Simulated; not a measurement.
# Y (100): surface energy and levels, part 2 of 4

The task, for Y: compute energy, relaxation and work function or band edges of the (100) face.

DFT PBE, scalar-relativistic, plane waves, PAW. Earlier steps stand in the parts before.

## 5. Relaxing the (100) slab

Contents of input.yaml:

```yaml
crystal:
  lattice:
    - [3.6571046517, 0.0, 0.0]
    - [0.0, 5.674065978, 0.0]
    - [0.0, 0.0, 28.7242973083]
  atoms:
    - { symbol: "Y", position: [0.0, 0.75, 0.261102993] }
    - { symbol: "Y", position: [0.5, 0.25, 0.2978563787] }
    - { symbol: "Y", position: [0.5, 0.75, 0.3713631501] }
    - { symbol: "Y", position: [0.0, 0.25, 0.4081165358] }
    - { symbol: "Y", position: [0.0, 0.75, 0.4816233072] }
    - { symbol: "Y", position: [0.5, 0.25, 0.5183766928] }
    - { symbol: "Y", position: [0.5, 0.75, 0.5918834642] }
    - { symbol: "Y", position: [0.0, 0.25, 0.6286368499] }
    - { symbol: "Y", position: [0.0, 0.75, 0.7021436213] }
    - { symbol: "Y", position: [0.5, 0.25, 0.738897007] }
basis:
  ecutwfc: 420
kpoints:
  mp_grid: { grid: [10, 6, 1] }
hamiltonian:
  xc: pbe
scf:
  occupations: { method: gaussian, width: 0.1 }
output:
  forces: true
  eigenvalues: true
relax:
  adjacent_minimum: "off"
  f_tol: 0.02
  max_steps: 60
efield:
  axis: 3
  dipole_correction: true
```

On the command line:

```
$ dft run input.yaml --threads 1 --pin off --max-ram 2560MiB --backend cpu --events-out ev --progress --plain --runs-dir out
```

The program printed:

```text
Warning: RAYON_NUM_THREADS=1 ignored (pool sized by the plan → 1); use --threads N
[... 8 set-up lines as earlier in the session ...]
Crystal: 10 atoms, lattice volume = 596.048 Å³
Basis set: ecut = 420 eV, 11633 PW (Γ), exchange–correlation on 50×80×384 points (8 copies of the dense FFT grid, shifted against one another)
Bands: 66, of which v1, the nominal top of the filled ones, is band 55 counted from 1 (54 counted from 0)
[... 1 set-up line as earlier in the session ...]
k-points: 24 of 60
[... 6 set-up lines as earlier in the session ...]
SCF iter   1: F=—  HF=-38484.166939 eV  |F-HF|=—  |Δ(HF+E_count)|=         —  Δρ=3.02e-3  dr2=7.38e-1  ethr=1.77e-3  p=0.000 e·Å  D=3.73e-16 V/Å  ΔV_dip=-0.00 eV  dr2_dipole=5.71e-8  V_vac-E_F(+/−)=2.92/2.92 eV  ⟨swp⟩=9.6  Hψ=6966  notcnv=0
efield: sawtooth ramp at fractional position 0.9500 (placed from the atoms, in the widest stretch of the axis that holds none; the zero of the levels goes with the place), width 0.1000; the density the first Hamiltonian is built on has a dipole p = 0.000 e·Å; the dipole correction subtracts the counter field D = 3.73e-16 V/Å, which shifts the + side's vacuum level by -0.00 eV against the − side's; the planar-averaged density in the ramp window peaks in size at 1.1e-4 e/Å³
preconditioner: auto → LDOS  [metal: Δε(μ)=0.003 eV  Ē_g=1.882 eV  σ=0.100 eV  W_gap=0.02  n_scr=82 (ndim 8)  ℏωp=8.3 eV  f_vac=0.384  D(μ)=17.36/eV (n_scr^D=130)  β→1.0]
SCF iter   2: F=—  HF=-38484.137765 eV  |F-HF|=—  |Δ(HF+E_count)|=   2.92e-2  Δρ=1.17e-3  dr2=5.17e-2  ethr=6.71e-4  p=0.000 e·Å  D=1.71e-5 V/Å  ΔV_dip=-0.00 eV  dr2_dipole=1.55e-6  V_vac-E_F(+/−)=3.31/3.31 eV  ⟨swp⟩=2.3  Hψ=1972  notcnv=0  defer=21
SCF iter   3: F=—  HF=-38484.138834 eV  |F-HF|=—  |Δ(HF+E_count)|=   1.07e-3  Δρ=5.00e-4  dr2=6.38e-3  ethr=4.70e-5  p=-0.000 e·Å  D=-7.88e-6 V/Å  ΔV_dip=0.00 eV  dr2_dipole=1.50e-6  V_vac-E_F(+/−)=3.32/3.32 eV  ⟨swp⟩=2.0  Hψ=2578  notcnv=0  defer=21
SCF iter   4: F=—  HF=-38484.138745 eV  |F-HF|=—  |Δ(HF+E_count)|=   8.85e-5  Δρ=2.84e-4  dr2=1.01e-3  ethr=5.80e-6  p=0.000 e·Å  D=1.95e-5 V/Å  ΔV_dip=-0.00 eV  dr2_dipole=5.88e-7  V_vac-E_F(+/−)=3.33/3.34 eV  ⟨swp⟩=2.0  Hψ=2663  notcnv=0  defer=18
SCF iter   5: F=—  HF=-38484.138608 eV  |F-HF|=—  |Δ(HF+E_count)|=   1.38e-4  Δρ=7.81e-5  dr2=9.98e-5  ethr=9.14e-7  p=0.000 e·Å  D=1.25e-5 V/Å  ΔV_dip=-0.00 eV  dr2_dipole=4.87e-7  V_vac-E_F(+/−)=3.34/3.34 eV  ⟨swp⟩=2.1  Hψ=2608  notcnv=0  defer=18
SCF iter   6: F=-38484.138617 eV  HF=-38484.138620 eV  |F-HF|=2.25e-6  |Δ(HF+E_count)|=   1.21e-5  Δρ=2.05e-5  dr2=8.86e-6  ethr=9.09e-9  p=0.000 e·Å  D=6.96e-6 V/Å  ΔV_dip=-0.00 eV  dr2_dipole=2.27e-8  V_vac-E_F(+/−)=3.35/3.35 eV  ⟨swp⟩=17.1  Hψ=8516  notcnv=0
WARN: efield: at this solve's end the planar-averaged density reaches 2.16e-5 e/Å³ inside the ramp window [0.9152, 0.0848] (bound 1e-5 e/Å³); the window's nearer edge stands 5.06 Å from this solve's nearest atom along the axis. Its work functions, free energy, forces, stress, dipole, levels and responses can be off, and this figure does not tell by how much. A short vacuum, a low `basis.ecutwfc` or `basis.ecutrho_ratio` and negative occupations (`scf.occupations.method`) can put density there. See the manual's quickstart, § The vacuum guard
SCF 1 converged in 6 iterations: F = -38484.138617 eV  dr2 = 8.86e-6
relax step   1: F+E_penalty+E_count = -38484.13861749 eV  Δ(F+E_penalty+E_count) = +0.000e0 eV  max|allowed force component| = 3.870e-1 eV/Å  Δτ_max = 0.0000 Å  (6 SCF iters, dr2 threshold 1.00e-5 eV, accepted)
Initial density: handed on by an earlier stage of this run
Initial wavefunctions: those handed on with the density
iter 1 solved again at ethr=1.33e-3 eV; its pass at ethr=3.10e-3 eV (dr2=1.46e0 eV) is discarded
SCF iter   1: F=—  HF=-38484.317946 eV  |F-HF|=—  |Δ(HF+E_count)|=         —  Δρ=4.47e-3  dr2=1.31e0  ethr=1.33e-3  p=0.000 e·Å  D=6.96e-6 V/Å  ΔV_dip=-0.00 eV  dr2_dipole=8.52e-9  V_vac-E_F(+/−)=3.37/3.37 eV  ⟨swp⟩=1.1  Hψ=4908  notcnv=0  defer=44
efield: sawtooth ramp at fractional position 0.9500 (handed on by an earlier solve), width 0.1000; the density the first Hamiltonian is built on has a dipole p = 0.000 e·Å; the dipole correction subtracts the counter field D = 6.96e-6 V/Å, which shifts the + side's vacuum level by -0.00 eV against the − side's; the planar-averaged density in the ramp window peaks in size at 1.5e-5 e/Å³
preconditioner: auto → LDOS  [metal: Δε(μ)=0.011 eV  Ē_g=1.944 eV  σ=0.100 eV  W_gap=0.06  n_scr=82 (ndim 8)  ℏωp=8.3 eV  f_vac=0.394  D(μ)=19.44/eV (n_scr^D=160)  β→1.0]
SCF iter   2: F=—  HF=-38484.223470 eV  |F-HF|=—  |Δ(HF+E_count)|=   9.45e-2  Δρ=2.06e-3  dr2=9.94e-2  ethr=1.19e-3  p=-0.000 e·Å  D=-4.55e-5 V/Å  ΔV_dip=0.00 eV  dr2_dipole=6.71e-5  V_vac-E_F(+/−)=3.23/3.23 eV  ⟨swp⟩=3.1  Hψ=2048  notcnv=0  defer=45
SCF iter   3: F=—  HF=-38484.217418 eV  |F-HF|=—  |Δ(HF+E_count)|=   6.05e-3  Δρ=7.95e-4  dr2=1.64e-2  ethr=9.04e-5  p=0.000 e·Å  D=2.18e-5 V/Å  ΔV_dip=-0.00 eV  dr2_dipole=5.30e-7  V_vac-E_F(+/−)=3.29/3.29 eV  ⟨swp⟩=2.1  Hψ=2675  notcnv=0  defer=47
SCF iter   4: F=—  HF=-38484.216938 eV  |F-HF|=—  |Δ(HF+E_count)|=   4.80e-4  Δρ=3.30e-4  dr2=1.66e-3  ethr=1.49e-5  p=0.000 e·Å  D=1.06e-5 V/Å  ΔV_dip=-0.00 eV  dr2_dipole=8.52e-7  V_vac-E_F(+/−)=3.29/3.29 eV  ⟨swp⟩=3.0  Hψ=2683  notcnv=0  defer=47
SCF iter   5: F=—  HF=-38484.216628 eV  |F-HF|=—  |Δ(HF+E_count)|=   3.10e-4  Δρ=9.27e-5  dr2=1.42e-4  ethr=1.51e-6  p=0.000 e·Å  D=7.54e-6 V/Å  ΔV_dip=-0.00 eV  dr2_dipole=3.05e-9  V_vac-E_F(+/−)=3.30/3.30 eV  ⟨swp⟩=2.9  Hψ=2832  notcnv=0  defer=58
SCF iter   6: F=—  HF=-38484.216641 eV  |F-HF|=—  |Δ(HF+E_count)|=   1.31e-5  Δρ=3.26e-5  dr2=1.70e-5  ethr=1.29e-7  p=0.000 e·Å  D=1.15e-6 V/Å  ΔV_dip=-0.00 eV  dr2_dipole=4.46e-10  V_vac-E_F(+/−)=3.30/3.30 eV  ⟨swp⟩=2.1  Hψ=1818  notcnv=0  defer=55
iter 7 did not close the SCF: its close was put off until two iterations running show no level that it waits for move by more than its bar (scf_convergence_deferred on its scf_iter line)
SCF iter   7: F=-38484.216641 eV  HF=-38484.216641 eV  |F-HF|=1.41e-7  |Δ(HF+E_count)|=   1.02e-7  Δρ=8.62e-6  dr2=6.38e-7  ethr=8.51e-9  p=-0.000 e·Å  D=-5.08e-7 V/Å  ΔV_dip=0.00 eV  dr2_dipole=5.19e-10  V_vac-E_F(+/−)=3.30/3.30 eV  ⟨swp⟩=16.9  Hψ=7050  notcnv=0
SCF iter   8: F=-38484.216642 eV  HF=-38484.216642 eV  |F-HF|=5.33e-8  |Δ(HF+E_count)|=   1.06e-7  Δρ=3.33e-6  dr2=1.18e-7  ethr=5.80e-10  p=-0.000 e·Å  D=-7.36e-7 V/Å  ΔV_dip=0.00 eV  dr2_dipole=6.30e-10  V_vac-E_F(+/−)=3.30/3.30 eV  ⟨swp⟩=1.1  Hψ=4304  notcnv=0
WARN: efield: at this solve's end the planar-averaged density reaches 1.75e-5 e/Å³ inside the ramp window [0.9152, 0.0848] (bound 1e-5 e/Å³); the window's nearer edge stands 5.17 Å from this solve's nearest atom along the axis. Its work functions, free energy, forces, stress, dipole, levels and responses can be off, and this figure does not tell by how much. A short vacuum, a low `basis.ecutwfc` or `basis.ecutrho_ratio` and negative occupations (`scf.occupations.method`) can put density there. See the manual's quickstart, § The vacuum guard
SCF 2 converged in 8 iterations: F = -38484.216642 eV  dr2 = 1.18e-7
relax step   2: F+E_penalty+E_count = -38484.21664150 eV  Δ(F+E_penalty+E_count) = -7.802e-2 eV  max|allowed force component| = 2.461e-2 eV/Å  Δτ_max = 0.1322 Å  (8 SCF iters, dr2 threshold 9.36e-6 eV, accepted)
SCF iter   1: F=—  HF=-38484.217858 eV  |F-HF|=—  |Δ(HF+E_count)|=         —  Δρ=3.97e-4  dr2=1.86e-2  ethr=8.98e-5  p=-0.000 e·Å  D=-7.36e-7 V/Å  ΔV_dip=0.00 eV  dr2_dipole=1.64e-8  V_vac-E_F(+/−)=3.30/3.30 eV  ⟨swp⟩=2.0  Hψ=2338  notcnv=0  defer=22
efield: sawtooth ramp at fractional position 0.9500 (handed on by an earlier solve), width 0.1000; the density the first Hamiltonian is built on has a dipole p = -0.000 e·Å; the dipole correction subtracts the counter field D = -7.36e-7 V/Å, which shifts the + side's vacuum level by +0.00 eV against the − side's; the planar-averaged density in the ramp window peaks in size at 1.8e-5 e/Å³
preconditioner: auto → LDOS  [metal: Δε(μ)=0.015 eV  Ē_g=1.913 eV  σ=0.100 eV  W_gap=0.08  n_scr=82 (ndim 8)  ℏωp=8.3 eV  f_vac=0.393  D(μ)=18.74/eV (n_scr^D=150)  β→1.0]
SCF iter   2: F=—  HF=-38484.217211 eV  |F-HF|=—  |Δ(HF+E_count)|=   6.47e-4  Δρ=1.69e-4  dr2=5.91e-4  ethr=1.69e-5  p=0.000 e·Å  D=3.17e-6 V/Å  ΔV_dip=-0.00 eV  dr2_dipole=3.46e-8  V_vac-E_F(+/−)=3.31/3.31 eV  ⟨swp⟩=1.0  Hψ=1824  notcnv=0  defer=22
SCF iter   3: F=—  HF=-38484.217212 eV  |F-HF|=—  |Δ(HF+E_count)|=   5.76e-7  Δρ=6.77e-5  dr2=1.65e-4  ethr=5.37e-7  p=-0.000 e·Å  D=-1.94e-6 V/Å  ΔV_dip=0.00 eV  dr2_dipole=1.89e-9  V_vac-E_F(+/−)=3.31/3.31 eV  ⟨swp⟩=2.5  Hψ=2582  notcnv=0  defer=22
SCF iter   4: F=—  HF=-38484.217207 eV  |F-HF|=—  |Δ(HF+E_count)|=   4.93e-6  Δρ=2.78e-5  dr2=1.83e-5  ethr=1.50e-7  p=-0.000 e·Å  D=-7.80e-7 V/Å  ΔV_dip=0.00 eV  dr2_dipole=5.19e-9  V_vac-E_F(+/−)=3.31/3.31 eV  ⟨swp⟩=2.0  Hψ=1698  notcnv=0  defer=22
SCF iter   5: F=—  HF=-38484.216980 eV  |F-HF|=—  |Δ(HF+E_count)|=   2.27e-4  Δρ=8.63e-6  dr2=9.64e-7  ethr=1.66e-8  p=-0.000 e·Å  D=-2.53e-7 V/Å  ΔV_dip=0.00 eV  dr2_dipole=9.30e-10  V_vac-E_F(+/−)=3.31/3.31 eV  ⟨swp⟩=3.0  Hψ=2631  notcnv=0  defer=22
SCF iter   6: F=-38484.216980 eV  HF=-38484.216980 eV  |F-HF|=5.22e-8  |Δ(HF+E_count)|=   6.37e-8  Δρ=2.49e-6  dr2=9.03e-8  ethr=9.09e-11  p=0.000 e·Å  D=1.53e-7 V/Å  ΔV_dip=-0.00 eV  dr2_dipole=4.29e-12  V_vac-E_F(+/−)=3.31/3.31 eV  ⟨swp⟩=13.1  Hψ=7129  notcnv=0
WARN: efield: at this solve's end the planar-averaged density reaches 1.78e-5 e/Å³ inside the ramp window [0.9152, 0.0848] (bound 1e-5 e/Å³); the window's nearer edge stands 5.16 Å from this solve's nearest atom along the axis. Its work functions, free energy, forces, stress, dipole, levels and responses can be off, and this figure does not tell by how much. A short vacuum, a low `basis.ecutwfc` or `basis.ecutrho_ratio` and negative occupations (`scf.occupations.method`) can put density there. See the manual's quickstart, § The vacuum guard
SCF 3 converged in 6 iterations: F = -38484.216980 eV  dr2 = 9.03e-8
relax step   3: F+E_penalty+E_count = -38484.21697971 eV  Δ(F+E_penalty+E_count) = -3.382e-4 eV  max|allowed force component| = 4.108e-3 eV/Å  Δτ_max = 0.0114 Å  (6 SCF iters, accepted)
SCF converged after 6 iterations
Free energy (F): -38484.216980 eV
Harris-Foulkes:  -38484.216980 eV  (|F-HF|=5.22e-8)
Internal energy: -38484.122739 eV  (E = F + TS)
E sigma→0 (E₀):  -38484.169859 eV
Entropy (-TS):   -0.094241 eV (-9.424 meV/atom)
Fermi energy:    3.742718 eV
Dipole field:    D = 0.000002 V/Å  (p = 0.000006 e·Å, saw-weighted, corrected)
Work function:   Φ+ = 3.3055 eV   Φ− = 3.3056 eV
Levels:          The Fermi level and band energies are counted from a zero that moves with the ramp; work functions are not
Vacuum region:   at the solve's end the planar-averaged density reaches 1.78e-5 e/Å³ inside the ramp window [0.9152, 0.0848] (bound 1e-5 e/Å³)
--- Per-component energies (eV) ---
  E_band       = -1841.161020
  E_kinetic    = 3040.920966
  E_local      = -59563.343131  (includes V_loc(G=0)·N_el)
  E_nonlocal   = 502.161588
  E_hartree    = 28346.324624
  E_xc         = -1725.851020
  E_vxc        = -1980.641511  (∫ρ·V_xc dr)
  E_paw        = -28253.664882  (= ΣΔE_a)
  E_vpaw       = -532.899761  (= ΣTr[D̂ρ^β])
  E_aug_tail   = 0.000032  (compensation charges beyond the density's cutoff)
  E_efield     = 0.000000  (sawtooth field / dipole correction)
  E_vefield    = 0.000000  (∫n·V_field dr)
  E_ewald      = 19169.329085
  E_smearing   = -0.094241  (= −TS)
  E_closure    = -0.000000  (closes the sum)
  Σ components = -38484.216980   (vs F -38484.216980, Δ=0.00e0)
--- Forces (eV/Å), atoms counted from 1 ---
  atom   1  Y      0.00000000     0.00000000     0.00103719
  atom   2  Y      0.00000000     0.00000000     0.00314764
  atom   3  Y      0.00000000    -0.00000000    -0.00105743
  atom   4  Y      0.00000000    -0.00000000    -0.00410761
  atom   5  Y      0.00000000    -0.00000000    -0.00015670
  atom   6  Y      0.00000000     0.00000000     0.00018719
  atom   7  Y      0.00000000     0.00000000     0.00408230
  atom   8  Y      0.00000000     0.00000000     0.00102907
  atom   9  Y      0.00000000    -0.00000000    -0.00312714
  atom  10  Y      0.00000000    -0.00000000    -0.00103337
  max |Σ_I F_I| component: 1.13e-6 eV/Å
--- Band table (eV; the first three rows and the last of 24) ---
  k-point 0: bands = ["-39.4712", "-39.4712", "-38.9614", "-38.9613", "-38.9198", "-38.8648", "-38.8081", "-38.8044", "-38.7277", "-38.7274", "-19.5469", "-19.5468", "-19.5165", "-19.5165", "-19.2864", "-19.2864", "-19.1701", "-19.0897", "-19.0595", "-19.0519", "-19.0095", "-18.9519", "-18.9388", "-18.8726", "-18.8438", "-18.8396", "-18.8322", "-18.8244", "-18.7611", "-18.7509", "-18.7038", "-18.6989", "-18.6888", "-18.6865", "-18.6812", "-18.6454", "-18.5724", "-18.5700", "-18.5638", "-18.5561", "-0.7433", "-0.3117", "0.3256", "1.1082", "1.7684", "2.0588", "2.4308", "2.5809", "2.8069", "2.8260", "3.0762", "3.3876", "3.6819", "3.7469", "3.8282", "3.9357", "4.3306", "4.3885", "4.5176", "4.8820", "5.0497", "5.0640", "5.1837", "5.2447", "5.2851", "5.3315"]
  k-point 1: bands = ["-39.4709", "-39.4709", "-38.9613", "-38.9612", "-38.9159", "-38.8680", "-38.8069", "-38.8033", "-38.7297", "-38.7295", "-19.5550", "-19.5550", "-19.4984", "-19.4984", "-19.2844", "-19.2844", "-19.1436", "-19.1193", "-19.0919", "-19.0226", "-18.9722", "-18.9629", "-18.9609", "-18.8569", "-18.8407", "-18.8391", "-18.8333", "-18.8213", "-18.7646", "-18.7467", "-18.7105", "-18.7065", "-18.6847", "-18.6753", "-18.6667", "-18.6478", "-18.5859", "-18.5829", "-18.5802", "-18.5774", "-0.5625", "-0.1399", "0.4737", "1.2029", "1.7690", "1.9331", "2.3136", "2.5590", "2.7209", "2.7363", "3.2514", "3.3068", "3.6143", "3.6427", "3.7943", "4.0593", "4.2113", "4.4654", "4.5963", "4.8050", "4.8880", "4.9048", "5.1844", "5.2566", "5.2668", "5.3124"]
  k-point 2: bands = ["-39.4704", "-39.4704", "-38.9610", "-38.9610", "-38.9053", "-38.8773", "-38.8036", "-38.8012", "-38.7341", "-38.7338", "-19.5619", "-19.5619", "-19.4726", "-19.4726", "-19.2804", "-19.2804", "-19.1439", "-19.1027", "-19.0614", "-19.0487", "-18.9955", "-18.9655", "-18.9504", "-18.8504", "-18.8368", "-18.8358", "-18.8013", "-18.7959", "-18.7782", "-18.7405", "-18.7344", "-18.7109", "-18.6677", "-18.6610", "-18.6594", "-18.6483", "-18.6393", "-18.6288", "-18.6002", "-18.5964", "-0.0516", "0.3467", "0.8957", "1.4247", "1.5100", "1.7883", "1.8848", "2.2109", "2.4046", "2.4124", "3.4405", "3.5401", "3.6559", "3.6601", "3.9204", "4.0666", "4.2534", "4.4791", "4.6011", "4.6556", "4.7440", "4.8974", "5.0187", "5.0383", "5.0836", "5.1899"]
  k-point 23: bands = ["-39.4534", "-39.4534", "-38.9432", "-38.9432", "-38.8730", "-38.8730", "-38.7858", "-38.7858", "-38.7199", "-38.7199", "-19.5656", "-19.5656", "-19.5152", "-19.5151", "-19.4737", "-19.4737", "-19.1447", "-19.1447", "-19.1093", "-19.1093", "-19.0369", "-19.0369", "-19.0358", "-19.0358", "-18.9295", "-18.9295", "-18.8768", "-18.8768", "-18.8034", "-18.8034", "-18.8029", "-18.8029", "-18.7200", "-18.7200", "-18.6794", "-18.6794", "-18.6694", "-18.6694", "-18.6308", "-18.6308", "2.2055", "2.2055", "2.2207", "2.2207", "2.4261", "2.4261", "2.4902", "2.4902", "2.6663", "2.6663", "3.7292", "3.7292", "3.8419", "3.8419", "3.8659", "3.8659", "3.9271", "3.9271", "4.2227", "4.2227", "4.3954", "4.3954", "4.5792", "4.5792", "4.7840", "4.7840"]
--- Relaxed structure (3 steps of the walk, 3 accepted, 0 SCFs on fresh bases) ---
  F+E_penalty+E_count = -38484.21697971 eV   max|allowed force component| = 4.108e-3 eV/Å
  atoms:
    - { symbol: Y, position: [0.0, 0.7499999999999999, 0.2645772716469265] }
    - { symbol: Y, position: [0.5, 0.24999999999999997, 0.30206074629435214] }
    - { symbol: Y, position: [0.5, 0.7499999999999999, 0.36978810683278934] }
    - { symbol: Y, position: [0.0, 0.24999999999999997, 0.40787352916546515] }
    - { symbol: Y, position: [0.0, 0.7499999999999999, 0.48184565483204567] }
    - { symbol: Y, position: [0.5, 0.24999999999999997, 0.5181541229861981] }
    - { symbol: Y, position: [0.5, 0.7499999999999999, 0.5921265778553169] }
    - { symbol: Y, position: [0.0, 0.24999999999999997, 0.6302120837828222] }
    - { symbol: Y, position: [0.0, 0.7499999999999999, 0.6979391312171832] }
    - { symbol: Y, position: [0.5, 0.24999999999999997, 0.7354227753869006] }
```

It took 5.4 min on 1 thread of Arm Neoverse V1, shared host; peak memory 0.99 GiB.

Relaxation path:

| step | E - E(step 1) (eV/cell) | largest force component (eV/Å) |
| --- | --- | --- |
| 1 | 0.0000 | 0.3870 |
| 2 | -0.0780 | 0.0246 |
| 3 | -0.0784 | 0.0041 |

Step 1 is the start.

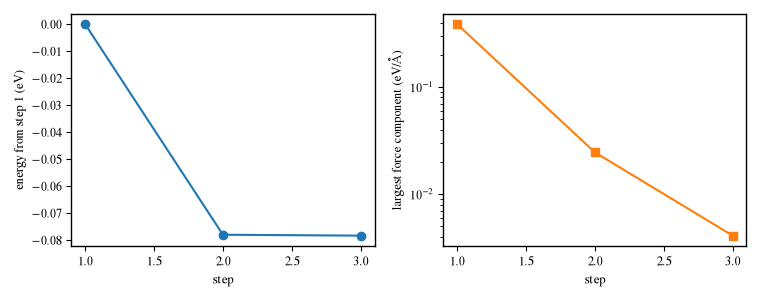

Energy and largest force along the relaxation.

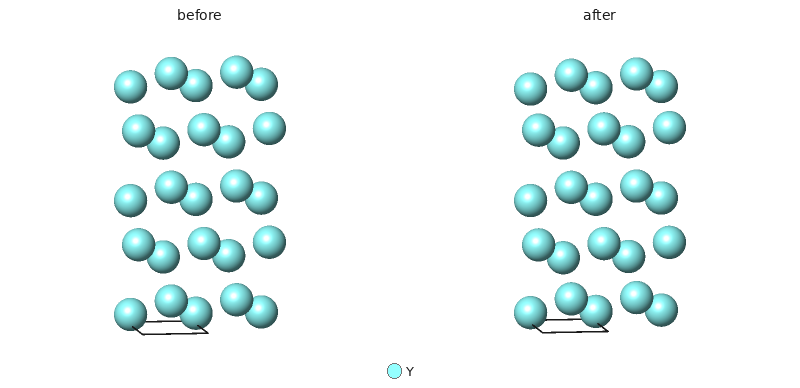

Before and after, at one scale.

Read from this run: work function 3.31 eV.

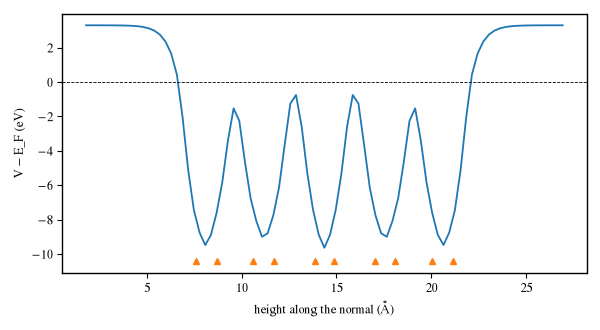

Plane-averaged electrostatic potential energy of an electron across the slab, counted from the Fermi level; triangles mark the atomic planes. The flat parts are the vacuum levels.

## 6. Surface energy and levels of (100)

γ = (E_slab − N E_bulk) / (2A); here N = 10 and A = 20.75 Å².

|  | as cut | relaxed |
| --- | --- | --- |
| surface energy, mean of both faces | 1.01 J/m² | 0.98 J/m² |
| work function | 3.35 eV | 3.31 eV |
| dipole along +c (e·Å/cell) | 0.000 | 0.000 |

Spacings of the planes, from the bottom up:

| plane | atoms | spacing to the next, as cut (Å) | relaxed (Å) | change (%) | rumpling (Å) |
| --- | --- | --- | --- | --- | --- |
| 1 | Y | 1.056 | 1.077 | +2.0 | 0.000 |
| 2 | Y | 2.111 | 1.945 | -7.9 | 0.000 |
| 3 | Y | 1.056 | 1.094 | +3.6 | 0.000 |
| 4 | Y | 2.111 | 2.125 | +0.6 | 0.000 |
| 5 | Y | 1.056 | 1.043 | -1.2 | 0.000 |
| 6 | Y | 2.111 | 2.125 | +0.6 | 0.000 |
| 7 | Y | 1.056 | 1.094 | +3.6 | 0.000 |
| 8 | Y | 2.111 | 1.945 | -7.9 | 0.000 |
| 9 | Y | 1.056 | 1.077 | +2.0 | 0.000 |
| 10 | Y |  |  |  | 0.000 |

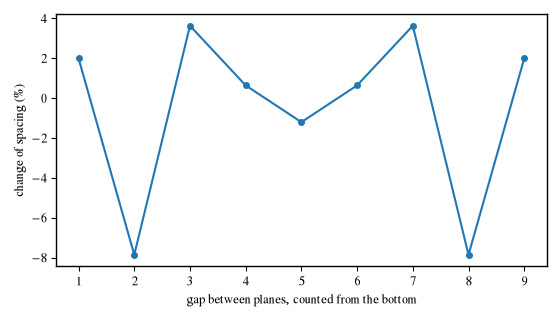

Change of each interlayer spacing on relaxation.

(Part 2 of 4 ends here.)
